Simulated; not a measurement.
# GaAs: Mg on a Ga site

A defect calculation: Mg on a Ga site in GaAs, supercell of 54 sites, in the charges 0, -1.

Program: an electronic-structure code. Level of theory: DFT LDA, scalar-relativistic, plane waves, PAW. These are calculated values, not measurements.

**Experimental background.**

From a printed reference work, textbook, for a bulk crystal of GaAs at 298 K: lattice constant a 5.65325 ± 0.00002 Å.

How close the calculation comes is told below.

### Step 1. The system as given

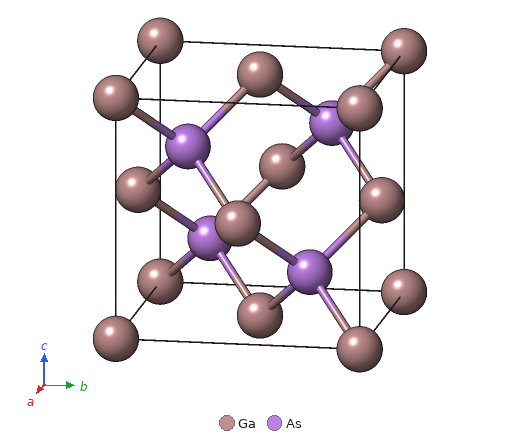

Start, viewed slightly off an axis; gallium pink, arsenic purple. Atoms on the faces are drawn again on the opposite ones. The cell drawn here is the conventional one.

As a file:

```
Ga As
1.0
     0.00000    2.87509    2.87509
     2.87509    0.00000    2.87509
     2.87509    2.87509    0.00000
Ga As
1 1
Direct
  0.00000 0.00000 0.00000
  0.75000 0.75000 0.75000
```

Source of the structure: the Materials Project (structure only).

### Step 2. Probe: one point at the start

Contents of input.yaml:

```yaml
crystal:
  lattice:
    - [0.0, 2.87509105, 2.87509105]
    - [2.87509105, 0.0, 2.87509105]
    - [2.87509105, 2.87509105, 0.0]
  atoms:
    - { symbol: Ga, position: [0.0, 0.0, 0.0] }
    - { symbol: As, position: [0.75, 0.75, 0.75] }
basis:
  ecutwfc: 420
kpoints:
  mp_grid: { grid: [6, 6, 6] }
hamiltonian:
  xc: lda
scf:
  occupations: { method: gaussian, width: 0.1 }
output:
  forces: true
  stress: true
  eigenvalues: true
```

Run with:

```bash
dft run input.yaml --threads 8 --pin off --max-ram 20480MiB --backend cpu --events-out ev --progress --plain --runs-dir out
```

The log of the run, cut to the lines that bear on the results:

```text
Warning: RAYON_NUM_THREADS=8 ignored (pool sized by the plan → 8); use --threads N
[...]
Pseudopotentials: kind: paw
Pseudopotential: Ga, paw, valence charge 13, recommended cutoff 420 eV (normal), Ga.paw
Pseudopotential: As, paw, valence charge 15, recommended cutoff 420 eV (normal), As.paw
Functional definition: SPW92
[...]
Crystal: 2 atoms, lattice volume = 47.532 Å³
Basis set: ecut = 420 eV, 941 PW (Γ)
Bands: 18, of which v1, the nominal top of the filled ones, is band 14 counted from 1 (13 counted from 0)
Symmetry: 24 space group operations
Space group: F-43m (ITA 216), of the structure as read, at distance tolerance 3.6e-5 Å
k-points: 16 of 216 (time reversal used)
[...]
SCF converged after 6 iterations
Free energy (F): -8481.213051 eV
[...]
E sigma→0 (E₀):  -8481.212671 eV
Entropy (-TS):   -0.000761 eV (-0.381 meV/atom)
Fermi energy:    7.242201 eV
[...]
--- Forces (eV/Å), atoms counted from 1 ---
  atom   1  Ga    -0.00000000     0.00000000     0.00000000
  atom   2  As     0.00000000    -0.00000000    -0.00000000
[...]
--- Stress (GPa, compression-positive) ---
       -4.667359       0.000000       0.000000
       -0.000000      -4.667359       0.000000
       -0.000000       0.000000      -4.667359
  P = ⅓ Tr σ = -4.6674 GPa (-46.674 kbar)
--- Band table (eV; the first three rows and the last of 16) ---
  k-point 0: bands = ["-28.0251", "-28.0251", "-28.0251", "-28.0168", "-28.0168", "-7.6140", "-7.6140", "-7.6140", "-7.5477", "-7.5477", "-5.2243", "7.1205", "7.2090", "7.2090", "7.2090", "10.8719", "10.8719", "10.8719"]
[...]
```

Wall time 4 s (8 threads of Intel Xeon at 2.50GHz (Skylake/Cascade Lake), shared host); peak memory 0.37 GiB.

Read-out: pressure -4.7 GPa, largest force 0.00 eV/Å, gap on this mesh none (metal). By this gap the next run takes a mesh of 12×12×12.

### Step 3. Relaxing cell and atoms

input.yaml: that of step 2 with these lines changed.

```diff
@@ -11,3 +11,3 @@
 kpoints:
-  mp_grid: { grid: [6, 6, 6] }
+  mp_grid: { grid: [12, 12, 12] }
 hamiltonian:
@@ -20 +20,10 @@
   eigenvalues: true
+  write_density: true
+  write_potential: true
+  elf: true
+  volumetric_format: npy
+relax:
+  adjacent_minimum: "off"
+  f_tol: 0.005
+  max_steps: 80
+  cell: { stress_tol: 0.05 }
```

Run with:

```bash
dft run input.yaml --threads 8 --pin off --max-ram 20480MiB --backend cpu --events-out ev --progress --plain --runs-dir out
```

The log of the run:

```text
Warning: RAYON_NUM_THREADS=8 ignored (pool sized by the plan → 8); use --threads N
Engine: dft, x86_64-unknown-linux-gnu
Pseudopotentials: kind: paw
Pseudopotential: Ga, paw, valence charge 13, recommended cutoff 420 eV (normal), Ga.paw
Pseudopotential: As, paw, valence charge 15, recommended cutoff 420 eV (normal), As.paw
Functional definition: SPW92
  exchange = slater_x
  correlation = pw_c
Crystal: 2 atoms, lattice volume = 47.532 Å³
Basis set: ecut = 420 eV, 941 PW (Γ)
Bands: 18, of which v1, the nominal top of the filled ones, is band 14 counted from 1 (13 counted from 0)
Symmetry: 24 space group operations
Space group: F-43m (ITA 216), of the structure as read, at distance tolerance 3.6e-5 Å
k-points: 72 of 1728 (time reversal used)
Non-local potential: Ga, projectors of the file, l = 0: 2, l = 1: 2, l = 2: 3, l = 3: 1
Non-local potential: As, projectors of the file, l = 0: 2, l = 1: 2, l = 2: 3, l = 3: 1
PAW form: soft (Blöchl's): semilocal exchange-correlation on the pseudo side does not see the compensation charge
PAW frozen core: Ga, regenerated for the run's functional, and the local potential with it (the file was generated under x = pbe(κ = 0.804, μ = 0.2195149727645171), c = pbe(β = 0.06672455060314922))
PAW frozen core: As, regenerated for the run's functional, and the local potential with it (the file was generated under x = pbe(κ = 0.804, μ = 0.2195149727645171), c = pbe(β = 0.06672455060314922))
PAW one-centre angular grid: Ga, 590 points (default); XC on 64 Gauss nodes
PAW one-centre angular grid: As, 590 points (default); XC on 64 Gauss nodes
Initial density: superposition of atomic densities (neutral atoms: chi_scale 0, normalization atom), corrected by the library's trained network
Initial wavefunctions: pseudopotential atomic-orbital guess
Functional: x = slater, c = lda
SCF iter   1: F=—  HF=-8481.243874 eV  |F-HF|=—  |Δ(HF+E_count)|=         —  Δρ=5.30e-3  dr2=9.72e-3  ethr=1.77e-3  ⟨swp⟩=5.3  Hψ=6030  notcnv=0
preconditioner: auto → none  [insulator: Δε(μ)=0.676 eV  Ē_g=15.226 eV  σ=0.100 eV  W_gap=0.77  n_scr=14 (ndim 8)  ℏωp=22.9 eV  f_vac=0.105  D(μ)=0.03/eV (n_scr^D=0)  ε∞_Penn≈3.3]
SCF iter   2: F=—  HF=-8481.240563 eV  |F-HF|=—  |Δ(HF+E_count)|=   3.31e-3  Δρ=2.58e-3  dr2=1.31e-3  ethr=3.47e-5  ⟨swp⟩=2.2  Hψ=2557  notcnv=0
SCF iter   3: F=—  HF=-8481.240445 eV  |F-HF|=—  |Δ(HF+E_count)|=   1.18e-4  Δρ=8.04e-4  dr2=2.37e-4  ethr=4.69e-6  ⟨swp⟩=2.0  Hψ=1930  notcnv=0
SCF iter   4: F=—  HF=-8481.240372 eV  |F-HF|=—  |Δ(HF+E_count)|=   7.32e-5  Δρ=2.70e-4  dr2=1.53e-5  ethr=8.46e-7  ⟨swp⟩=2.0  Hψ=1943  notcnv=0
SCF iter   5: F=—  HF=-8481.240371 eV  |F-HF|=—  |Δ(HF+E_count)|=   1.37e-6  Δρ=2.01e-5  dr2=1.04e-7  ethr=5.46e-8  ⟨swp⟩=2.0  Hψ=1798  notcnv=0
SCF iter   6: F=-8481.240371 eV  HF=-8481.240371 eV  |F-HF|=2.54e-8  |Δ(HF+E_count)|=   4.11e-9  Δρ=7.24e-6  dr2=1.32e-8  ethr=3.57e-10  ⟨swp⟩=8.6  Hψ=9348  notcnv=0
SCF 1 converged in 6 iterations: F = -8481.240371 eV  dr2 = 1.32e-8
relax step   1: F+E_penalty+E_count = -8481.24037065 eV  Δ(F+E_penalty+E_count) = +0.000e0 eV  max|allowed force component| = 1.388e-16 eV/Å  Δτ_max = 0.0000 Å  P = -4.782 GPa  Ω = 47.532 Å³  (6 SCF iters, dr2 threshold 1.00e-7 eV, accepted)
[... 14 lines left out ...]
relax step   2: F+E_penalty+E_count = -8481.29692325 eV  Δ(F+E_penalty+E_count) = -5.655e-2 eV  max|allowed force component| = 3.412e-17 eV/Å  Δτ_max = 0.0000 Å  P = -0.765 GPa  Ω = 44.449 Å³  energy of the carried Pulay correction = +5.232e-4 eV  (6 SCF iters, dr2 threshold 2.00e-7 eV, accepted)
[... 17 lines left out ...]
relax step   4: F+E_penalty+E_count = -8481.29813170 eV  Δ(F+E_penalty+E_count) = -1.650e-5 eV  max|allowed force component| = 3.412e-17 eV/Å  Δτ_max = 0.0000 Å  P = -0.003 GPa  Ω = 43.984 Å³  energy of the carried Pulay correction = +6.052e-4 eV  (3 SCF iters, dr2 threshold 4.14e-8 eV, accepted)
[... 10 lines left out ...]
relax step   5: F+E_penalty+E_count = -8481.29756328 eV  Δ(F+E_penalty+E_count) = +5.684e-4 eV  max|allowed force component| = 5.146e-17 eV/Å  Δτ_max = 0.0000 Å  P = -0.006 GPa  Ω = 43.984 Å³  stress off target by 5.66e-3 GPa  SCF on the basis re-selected at this cell (its energy is not comparable with the rows above)  (6 SCF iters)
[... 1 line left out ...]
SCF converged after 6 iterations
Free energy (F): -8481.297563 eV
Harris-Foulkes:  -8481.297563 eV  (|F-HF|=0.00e0)
Internal energy: -8481.297563 eV  (E = F + TS)
E sigma→0 (E₀):  -8481.297563 eV
Entropy (-TS):   -0.000000 eV (-0.000 meV/atom)
Fermi energy:    8.491611 eV
--- Per-component energies (eV) ---
  E_band       = -315.035914
  E_kinetic    = 220.937662
  E_local      = -3887.743093  (includes V_loc(G=0)·N_el)
  E_nonlocal   = -238.592239
  E_hartree    = 1958.217719
  E_xc         = -148.328585
  E_vxc        = -138.914596  (∫ρ·V_xc dr)
  E_paw        = -3666.630249  (= ΣΔE_a)
  E_vpaw       = -187.158934  (= ΣTr[D̂ρ^β])
  E_aug_tail   = -0.000107  (compensation charges beyond the density's cutoff)
  E_ewald      = -2722.962382
  E_core_change = 3.803710  (= ΣΔE_core)
  E_smearing   = -0.000000  (= −TS)
  E_closure    = 0.000000  (closes the sum)
  Σ components = -8481.297563   (vs F -8481.297563, Δ=0.00e0)
--- Forces (eV/Å), atoms counted from 1 ---
  atom   1  Ga     0.00000000     0.00000000    -0.00000000
  atom   2  As    -0.00000000     0.00000000     0.00000000
  max |Σ_I F_I| component: 1.01e-16 eV/Å
--- Stress (GPa, compression-positive) ---
       -0.005659      -0.000000       0.000000
        0.000000      -0.005659      -0.000000
        0.000000      -0.000000      -0.005659
  P = ⅓ Tr σ = -0.0057 GPa (-0.057 kbar)
--- Band table (eV; the first three rows and the last of 72) ---
  k-point 0: bands = ["-27.0886", "-27.0886", "-27.0886", "-27.0775", "-27.0775", "-6.7099", "-6.7099", "-6.7099", "-6.6250", "-6.6250", "-4.7399", "8.2379", "8.2379", "8.2379", "8.7242", "11.9334", "11.9334", "11.9334"]
  k-point 1: bands = ["-27.0886", "-27.0885", "-27.0885", "-27.0775", "-27.0775", "-6.7170", "-6.7081", "-6.7081", "-6.6252", "-6.6252", "-4.6549", "6.9846", "8.1186", "8.1186", "9.5834", "12.0872", "12.1085", "12.1085"]
  k-point 2: bands = ["-27.0885", "-27.0883", "-27.0883", "-27.0775", "-27.0775", "-6.7353", "-6.7034", "-6.7034", "-6.6253", "-6.6253", "-4.4074", "5.4494", "7.8399", "7.8399", "9.8334", "12.4977", "12.4977", "12.8979"]
  k-point 71: bands = ["-27.0883", "-27.0879", "-27.0866", "-27.0777", "-27.0768", "-6.8182", "-6.6758", "-6.6621", "-6.6368", "-6.6214", "-2.0660", "1.4370", "4.5555", "4.7462", "12.8914", "12.8993", "13.6262", "14.2068"]
--- Relaxed structure (4 steps of the walk, 4 accepted, 1 SCFs on fresh bases) ---
  F+E_penalty+E_count = -8481.29756328 eV   max|allowed force component| = 5.146e-17 eV/Å   (the final SCF, on the basis selected at the relaxed cell)
  cell:  # Å, volume = 43.9836 Å³
    - [-5.604909236185149e-34, 2.8016907958574757, 2.8016907958574753]
    - [2.8016907958574757, 5.146325753224546e-33, 2.8016907958574753]
    - [2.8016907958574757, 2.8016907958574757, 5.808724117500972e-33]
  atoms:
    - { symbol: Ga, position: [8.886210549231796e-34, -8.774565972248906e-34, -9.088566345013283e-34] }
    - { symbol: As, position: [0.75, 0.75, 0.7499999999999998] }
```

Wall time 14 s (8 threads of Intel Xeon at 2.50GHz (Skylake/Cascade Lake), shared host); peak memory 0.51 GiB.

The steps of the relaxation:

```
step  E - E(step 1) (eV/cell)  largest force component (eV/Å)  pressure (GPa)  volume (Å³)
   1                   0.0000                          0.0000           -4.78        47.53
   2                  -0.0566                          0.0000           -0.77        44.45
   3                  -0.0577                          0.0000            0.13        43.91
   4                  -0.0578                          0.0000            0.00        43.98
   5                  -0.0572                          0.0000           -0.01        43.98
```

Step 1 is the start. Step 5 repeats the geometry before it on a plane-wave basis chosen anew for that cell, so its energy need not be comparable with the rows above.

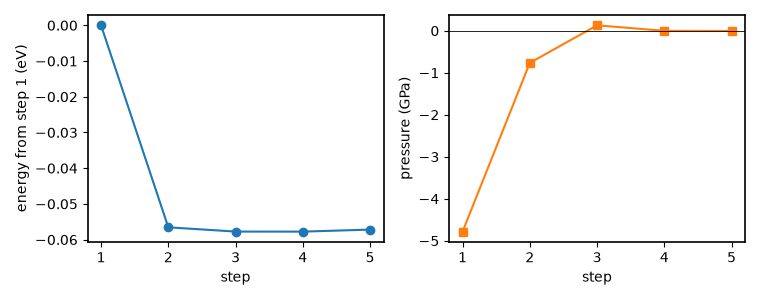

Energy and pressure along the relaxation.

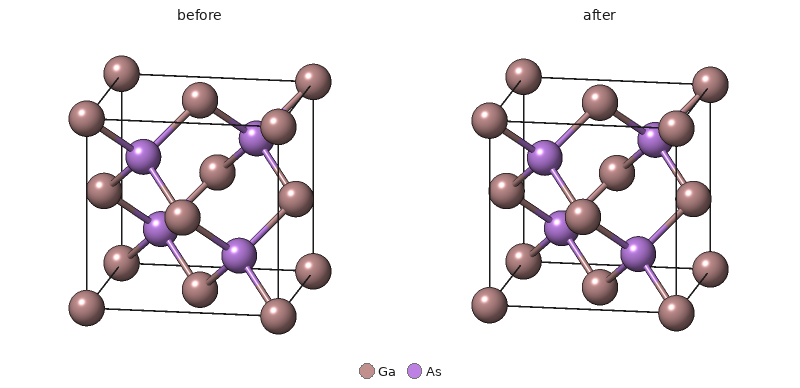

Before and after, at one scale.

Lengths and angles in the start's conventional setting:

|  | before | after | change |
| --- | --- | --- | --- |
| a (Å) | 5.750 | 5.603 | -2.6 % |
| b (Å) | 5.750 | 5.603 | -2.6 % |
| c (Å) | 5.750 | 5.603 | -2.6 % |
| volume (Å³/atom) | 23.77 | 21.99 | -7.5 % |
| shortest distance (Å) | 2.490 | 2.426 | -2.6 % |
| space group (0.01 Å) | F-43m | F-43m | same |

Forces and stress were held to the start's 24 operations: a distortion of lower symmetry was not tested.

The maps below are laid out on this run's own conventional cell (a, b, c = 5.603, 5.603, 5.603 Å).

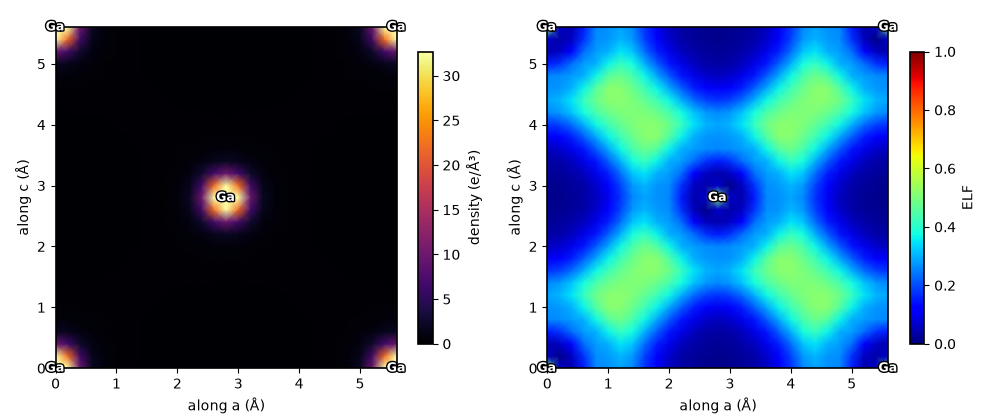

Density (left) and ELF (right) in a lattice plane of the grid's cell (edges 5.60 and 5.60 Å, at 0.000 of the third edge), which holds Ga. Only atoms in the plane are labelled; the density scale stops at 32.71 e/Å³. Both are smooth fields of the valence electrons: close to the nuclei they are not physical.

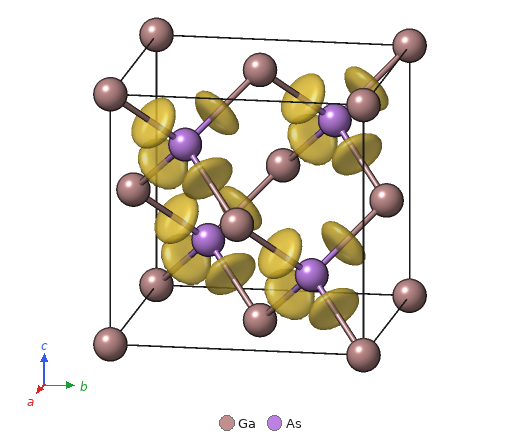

Surface of ELF = 0.70, drawn in one cell.

The highest ELF values outside the cores: 0.76 on the As–Ga line, 1.0 Å from As.

### Step 4. A further run, with the input changed

Contents of input.yaml:

```yaml
crystal:
  lattice:
    - [0.0, 2.8016907959, 2.8016907959]
    - [2.8016907959, 0.0, 2.8016907959]
    - [2.8016907959, 2.8016907959, 0.0]
  atoms:
    - { symbol: Ga, position: [0.0, 0.0, 0.0] }
    - { symbol: As, position: [0.75, 0.75, 0.75] }
basis:
  ecutwfc: 420
kpoints:
  mp_grid: { grid: [12, 12, 12] }
hamiltonian:
  xc: lda
scf:
  occupations: { method: gaussian, width: 0.1 }
  max_iter: 50
output:
  forces: true
  eigenvalues: true
  stress: true
magnetization:
  spin_polarized: true
  initial_magnetization: 7
```

Run with:

```bash
dft run input.yaml --threads 8 --pin off --max-ram 20480MiB --backend cpu --events-out ev --progress --plain --runs-dir out
```

The log of the run, cut to the lines that bear on the results:

```text
Warning: RAYON_NUM_THREADS=8 ignored (pool sized by the plan → 8); use --threads N
[...]
Pseudopotentials: kind: paw
Pseudopotential: Ga, paw, valence charge 13, recommended cutoff 420 eV (normal), Ga.paw
Pseudopotential: As, paw, valence charge 15, recommended cutoff 420 eV (normal), As.paw
Functional definition: SPW92
[...]
Crystal: 2 atoms, lattice volume = 43.984 Å³
Basis set: ecut = 420 eV, 869 PW (Γ)
Bands: 22, of which v1, the nominal top of the filled ones, is band 14 counted from 1 (13 counted from 0)
Symmetry: 24 space group operations
[...]
WARN: the starting moments were not kept: the SCF closed with an absolute magnetisation of 1.0e-6 μB, where they sum to 7 μB in size (2 sites). That is at most 0.1 of that sum. Measured as dr2_m measures the in/out step, that magnetisation stands 1.5e-13 eV from none, at or under the [...]
Free energy (F): -8481.297563 eV
[...]
E sigma→0 (E₀):  -8481.297563 eV
Entropy (-TS):   -0.000000 eV (-0.000 meV/atom)
Fermi energy:    8.491539 eV
[...]
--- Forces (eV/Å), atoms counted from 1 ---
  atom   1  Ga    -0.00000000     0.00000000     0.00000000
  atom   2  As     0.00000000    -0.00000000     0.00000000
[...]
--- Stress (GPa, compression-positive) ---
       -0.005683       0.000000      -0.000000
        0.000000      -0.005683       0.000000
        0.000000       0.000000      -0.005683
  P = ⅓ Tr σ = -0.0057 GPa (-0.057 kbar)
--- Band table (eV; the first three rows and the last of 144) ---
[... band rows left out ...]
[...]
```

It took 6.3 s on 8 threads of Intel Xeon at 2.50GHz (Skylake/Cascade Lake), shared host; peak memory 0.5 GiB.

### Step 5. Checking the result

The run converged and reported no error, with warnings (seeded moment not kept). Its log warns: «the starting moments were not kept: the SCF closed with an absolute magnetisation of 1.0e-6 μB, where they sum to 7 μB in size (2 sites) ...»

The suspect setting: magnetization.spin_polarized is true; magnetization.initial_magnetization is 7. What could go wrong: unrealistic starting moment. The run ends with a total moment of 0.00 μB. No harm here: the energy lies within 1 meV an atom of the sound run's.

The way back: delete magnetization.spin_polarized and magnetization.initial_magnetization (the default then holds).

| run | ending | energy change | pressure (GPa) | gap (eV) | force (eV/Å) | cycles | time |
| --- | --- | --- | --- | --- | --- | --- | --- |
| step 3 | converged | 0 | 0.0 | 0.49 | 0.00 | - | 14 s |
| altered | converged | 0.0 meV/atom | 0.0 | 0.49 | 0.00 | 15 | 6.3 s |

With the changed spin polarisation the energy stays within 0.5 meV/atom: no moment survives, so both runs end on the same non-magnetic state.

### Step 6. Second relaxation

Contents of input.yaml:

```yaml
crystal:
  lattice:
    - [0.0, 2.8016907959, 2.8016907959]
    - [2.8016907959, 0.0, 2.8016907959]
    - [2.8016907959, 2.8016907959, 0.0]
  atoms:
    - { symbol: Ga, position: [0.0, 0.0, 0.0] }
    - { symbol: As, position: [0.75, 0.75, 0.75] }
basis:
  ecutwfc: 420
kpoints:
  mp_grid: { grid: [12, 12, 12] }
hamiltonian:
  xc: lda
scf:
  occupations: { method: gaussian, width: 0.02 }
output:
  forces: true
  stress: true
  eigenvalues: true
relax:
  adjacent_minimum: "off"
  f_tol: 0.005
  max_steps: 80
  cell: { stress_tol: 0.05 }
```

Run with:

```bash
dft run input.yaml --threads 8 --pin off --max-ram 20480MiB --backend cpu --events-out ev --progress --plain --runs-dir out
```

The log of the run, cut to the lines that bear on the results:

```text
Warning: RAYON_NUM_THREADS=8 ignored (pool sized by the plan → 8); use --threads N
[...]
Pseudopotentials: kind: paw
Pseudopotential: Ga, paw, valence charge 13, recommended cutoff 420 eV (normal), Ga.paw
Pseudopotential: As, paw, valence charge 15, recommended cutoff 420 eV (normal), As.paw
Functional definition: SPW92
[...]
Crystal: 2 atoms, lattice volume = 43.984 Å³
Basis set: ecut = 420 eV, 869 PW (Γ)
[...]
--- Relaxed structure (1 steps of the walk, 1 accepted, 1 SCFs on fresh bases) ---
  F+E_penalty+E_count = -8481.29756326 eV   max|allowed force component| = 1.110e-16 eV/Å   (the final SCF, on the basis selected at the relaxed cell)
  cell:  # Å, volume = 43.9836 Å³
    - [0.0, 2.8016907959, 2.8016907959]
    - [2.8016907959, 0.0, 2.8016907959]
    - [2.8016907959, 2.8016907959, 0.0]
  atoms:
    - { symbol: Ga, position: [0.0, 0.0, 0.0] }
    - { symbol: As, position: [0.7499999999999999, 0.7499999999999999, 0.7499999999999999] }
```

Run time: 4.9 s. Hardware: 8 threads of Intel Xeon at 2.50GHz (Skylake/Cascade Lake), shared host; peak memory 0.48 GiB.

Step by step:

| step | energy from step 1 (eV/cell) | largest force component (eV/Å) | pressure (GPa) | volume (Å³) |
| --- | --- | --- | --- | --- |
| 1 | 0.0000 | 0.0000 | -0.01 | 43.98 |
| 2 | 0.0000 | 0.0000 | -0.01 | 43.98 |

Step 1 is the start. Step 2 repeats the geometry before it on a plane-wave basis chosen anew for that cell, so its energy need not be comparable with the rows above.

Lengths and angles in the start's conventional setting:

|  | before | after | change |
| --- | --- | --- | --- |
| a (Å) | 5.603 | 5.603 | 0.0 % |
| b (Å) | 5.603 | 5.603 | 0.0 % |
| c (Å) | 5.603 | 5.603 | 0.0 % |
| volume (Å³/atom) | 21.99 | 21.99 | 0.0 % |
| shortest distance (Å) | 2.426 | 2.426 | 0.0 % |
| space group (0.01 Å) | F-43m | F-43m | same |

The run keeps the 24 symmetry operations of the start, so it could not have lowered the symmetry.

### Step 7. The same system, input altered

input.yaml: that of step 6 with these lines changed.

```diff
@@ -16,6 +16,7 @@
   occupations: { method: gaussian, width: 0.02 }
+  max_iter: 100
 output:
   forces: true
+  eigenvalues: true
   stress: true
-  eigenvalues: true
 relax:
@@ -25 +26,4 @@
   cell: { stress_tol: 0.05 }
+magnetization:
+  spin_polarized: true
+  initial_magnetization: 15
```

Run with:

```bash
dft run input.yaml --threads 8 --pin off --max-ram 20480MiB --backend cpu --events-out ev --progress --plain --runs-dir out
```

The log of the run, cut to the lines that bear on the results:

```text
Warning: RAYON_NUM_THREADS=8 ignored (pool sized by the plan → 8); use --threads N
[...]
Pseudopotentials: kind: paw
Pseudopotential: Ga, paw, valence charge 13, recommended cutoff 420 eV (normal), Ga.paw
Pseudopotential: As, paw, valence charge 15, recommended cutoff 420 eV (normal), As.paw
Functional definition: SPW92
[...]
Crystal: 2 atoms, lattice volume = 43.984 Å³
Basis set: ecut = 420 eV, 869 PW (Γ)
Bands: 26, of which v1, the nominal top of the filled ones, is band 14 counted from 1 (13 counted from 0)
Symmetry: 24 space group operations
[...]
WARN: the starting moments were not kept: the SCF closed with an absolute magnetisation of 2.4e-7 μB, where they sum to 15 μB in size (2 sites). That is at most 0.1 of that sum. Measured as dr2_m measures the in/out step, that magnetisation stands 1.0e-14 eV from none, at or under the [...]
        0.000000       0.000000      -0.005674
  P = ⅓ Tr σ = -0.0057 GPa (-0.057 kbar)
--- Band table (eV; the first three rows and the last of 144) ---
[... band rows left out ...]
[...]
--- Relaxed structure (1 steps of the walk, 1 accepted, 1 SCFs on fresh bases) ---
  F+E_penalty+E_count = -8481.29756326 eV   max|allowed force component| = 1.203e-16 eV/Å   (the final SCF, on the basis selected at the relaxed cell)
  cell:  # Å, volume = 43.9836 Å³
    - [0.0, 2.8016907959, 2.8016907959]
    - [2.8016907959, 0.0, 2.8016907959]
    - [2.8016907959, 2.8016907959, 0.0]
  atoms:
    - { symbol: Ga, position: [0.0, 0.0, 0.0] }
    - { symbol: As, position: [0.7499999999999999, 0.7499999999999999, 0.7499999999999999] }
```

Run time: 12 s. Hardware: 8 threads of Intel Xeon at 2.50GHz (Skylake/Cascade Lake), shared host; peak memory 0.55 GiB.

(Part 1 of 3 ends here.)
